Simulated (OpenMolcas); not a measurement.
# C3H4 (allene): FNO-MP2/3-21G (RICD fitting, virtual fraction 0.8)

What is the energy change on altering one bond length of C3H4 (allene) at FNO-MP2/3-21G (RICD fitting, virtual fraction 0.8)? 

The calculation is run with OpenMolcas 26.06.

**What is known from experiment.**

**Q: What is the geometry of the gas-phase molecule?**
A: Electron diffraction combined with infrared data gives equilibrium lengths of 1.3082 ± 0.001 Å for C=C and 1.076 ± 0.003 Å for C–H, with an equilibrium H–C–H angle of 118.2 ± 0.5° [2]. The thermally averaged r_g lengths at room temperature are 1.3129 ± 0.0009 Å and 1.102 ± 0.002 Å [2]. An optimised structure belongs beside the equilibrium set, since vibrational averaging lengthens C–H by 0.026 Å. The zero-point average angle, 118.3 ± 0.3° [2], agrees with the equilibrium one.

**Q: How much energy removes one electron?**
A: A reference work gives an adiabatic ionisation energy of 9.65 eV [4], slightly below the usual value of roughly 9.7 eV.

**Q: What is known of double ionisation?**
A: Electron-pair coincidence spectra of an effusive gas beam, taken with 40.8 and 100 eV photons, place the vertical energy of the first band at about 28.5 eV [3]. With the help of calculations, a substructure at 27.7 eV is assigned to the lowest triplet state of the dication, one at 28.6 eV to the lowest singlet and one at 29.5 eV to the second singlet [3]. Earlier charge-exchange experiments, quoted in the same paper, gave 28.2 ± 0.3 eV for the expected triplet ground state [3]. That agrees with the band as a whole but lies 0.5 eV above the substructure assigned to the triplet.

**Q: Where does triple ionisation begin?**
A: With 100 eV photons, the valence signal rises without structure from a possible onset near 50 eV, uncertain by almost 2 eV [3]. This is a threshold estimate, not a vertical energy.

**Q: Which thermochemical values are available?**
A: Reference works give a formation enthalpy of 191.3 kJ/mol for the ideal gas at 298 K [1] and a gas-phase proton affinity of 186.3 kcal/mol [5]. The latter belongs to an older scale, and later evaluations are about 1 kcal/mol lower.

Sources

[1] a printed reference work, on hydrocarbon photochemistry in outer planet atmospheres
[2] a printed reference work, on gas-phase structures of small organic molecules
[3] "Single photon double and triple ionisation of allene" (2021, arXiv:2108.12671)
[4] a printed reference work, on ionization energies and electron affinities of organic molecules
[5] a printed reference work, on ion-molecule reactions and isomeric ion reactivity

This is context; the session makes no direct comparison.

## 1. Starting point

C3H4: 7 atoms, total charge 0, spin state singlet. As SMILES, `C=C=C`. The coordinates come from a PBE0-D4/def2-TZVP relaxation.

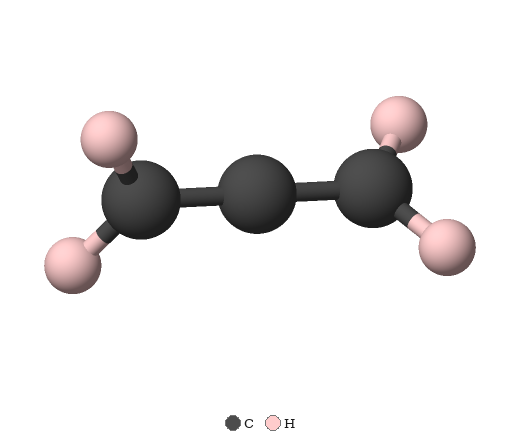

The structure, seen from a chosen angle (carbon dark grey, hydrogen pink).

## 2. A single-point energy at FNO-MP2/3-21G (RICD fitting, virtual fraction 0.8)

Contents of job.inp:

```
&GATEWAY
BasLib=$CurrDir
Coord
7
angstrom
C       -1.043070       0.330920      -0.700490
C        0.000000       0.000000       0.000000
C        1.043060      -0.330920       0.700500
H       -1.944480      -0.272700      -0.684250
H       -1.042610       1.220370      -1.321810
H        1.814830      -0.972860       0.288850
H        1.172270       0.025170       1.717200
Basis=3-21G
Group=NoSym
RICD
&SEWARD
&SCF
PrOrbitals=0
&MBPT2
FNOMP2=0.8
DoMP2
Frozen=3
```

The basis set 3-21G is read from a file made from the Basis Set Exchange's data (not shown).

Started as:

```
$ export MOLCAS_MEM=1860
$ pymolcas job.inp > job.log
```

What it wrote, shortened:

```text
--- Start Module: gateway ---
[...]
--- Stop Module: gateway /rc=_RC_ALL_IS_WELL_ ---
[...]
      Basis functions           35
[...]
--- Start Module: scf ---
[...]
       Convergence after  10 Iterations
[...]
::    Total SCF energy                               -115.2208946097
[...]
      Total spin, S                                     0.0000000000
[...]
      Total electronic charge=   22.000000
      Total            charge=   -0.000000
[...]
      Dipole Moment (debye):
      Origin of the operator (angstrom)=   -0.0000   -0.0000    0.0000
                   X=  1.1574E-05               Y= -1.2013E-05               Z= -1.7493E-05           Total=  2.4172E-05
      Quadrupole Moment (debye*angstrom):
[...]
--- Stop Module: scf /rc=_RC_ALL_IS_WELL_ ---
--- Start Module: mbpt2 ---
[...]
WARNING!
Default frozen orbitals as non valence orbitals is overwritten by user input.
Default values:   3
[...]
       Reference weight ( Cref**2 )         =        0.90468
::    Total MBPT2 energy                             -115.4739154630
[...]
--- Stop Module: mbpt2 /rc=_RC_ALL_IS_WELL_ ---
[...]
```

Wall time 1.5 s (1 thread of Arm Neoverse V2, shared host); peak memory 0.14 GiB.

## 3. The distorted shape at the same level

Contents of job.inp:

```
* C3H4 FNO-MP2
&GATEWAY
BasLib = $CurrDir
Coord
7
angstrom
C       -1.147350       0.364003      -0.770521
C        0.000000       0.000000       0.000000
C        1.043060      -0.330920       0.700500
H       -2.048760      -0.239617      -0.754281
H       -1.146890       1.253453      -1.391841
H        1.814830      -0.972860       0.288850
H        1.172270       0.025170       1.717200
Basis = 3-21G
Group = NoSym
RICD
&SEWARD
&SCF
PrOrbitals = 0
&MBPT2
FNOMP2 = 0.8
DoMP2
Frozen = 3
```

The basis set 3-21G is read from a file made from the Basis Set Exchange's data (not shown).

Started as:

```
$ export MOLCAS_MEM=1860
$ pymolcas job.inp > job.log
```

What it wrote, shortened:

```text
--- Start Module: gateway ---
[...]
--- Stop Module: gateway /rc=_RC_ALL_IS_WELL_ ---
[...]
      Basis functions           35
[...]
--- Start Module: scf ---
[...]
       Convergence after  11 Iterations
[...]
::    Total SCF energy                               -115.2004730090
[...]
      Total spin, S                                     0.0000000000
[...]
      Total electronic charge=   22.000000
      Total            charge=   -0.000000
[...]
      Dipole Moment (debye):
      Origin of the operator (angstrom)=   -0.0365    0.0116   -0.0245
                   X=  1.6515E-01               Y= -5.2404E-02               Z=  1.1088E-01           Total=  2.0571E-01
      Quadrupole Moment (debye*angstrom):
[...]
--- Stop Module: scf /rc=_RC_ALL_IS_WELL_ ---
--- Start Module: mbpt2 ---
[...]
WARNING!
Default frozen orbitals as non valence orbitals is overwritten by user input.
Default values:   3
[...]
       Reference weight ( Cref**2 )         =        0.89717
::    Total MBPT2 energy                             -115.4628193725
[...]
--- Stop Module: mbpt2 /rc=_RC_ALL_IS_WELL_ ---
[...]
```

Wall time 1.5 s (1 thread of Arm Neoverse V2, shared host); peak memory 0.14 GiB.

## 4. What came out

At FNO-MP2/3-21G (RICD fitting, virtual fraction 0.8), 3 core orbitals frozen:

| quantity | value |
| --- | --- |
| first shape: total energy | -115.47392 Eh |
| first shape: dipole moment (mean-field density) | 0.00 D |
| first shape: HOMO energy (Hartree–Fock orbitals) | -10.22 eV |
| first shape: LUMO energy (Hartree–Fock orbitals) | 5.06 eV |
| first shape: HOMO–LUMO gap (Hartree–Fock orbitals) | 15.27 eV |
| first shape: correlation energy (3 core orbitals frozen) | -253.0 mEh |
| distorted shape: total energy | -115.46282 Eh |
| distorted shape: dipole moment (mean-field density) | 0.21 D |
| distorted shape: HOMO energy (Hartree–Fock orbitals) | -9.48 eV |
| distorted shape: LUMO energy (Hartree–Fock orbitals) | 4.23 eV |
| distorted shape: HOMO–LUMO gap (Hartree–Fock orbitals) | 13.70 eV |
| distorted shape: correlation energy (3 core orbitals frozen) | -262.3 mEh |
| energy change with the C1–C2 bond stretched from 1.299 to 1.429 Å | 0.302 eV |

In words: With the C1–C2 bond stretched from 1.299 to 1.429 Å the energy rises by 0.30 eV (29.1 kJ/mol). The first shape isn't relaxed at this level, so the change isn't measured from a minimum. Mulliken charges (first shape) of the mean-field density run from -0.47 on C1 to +0.24 on H4; they depend strongly on the basis.
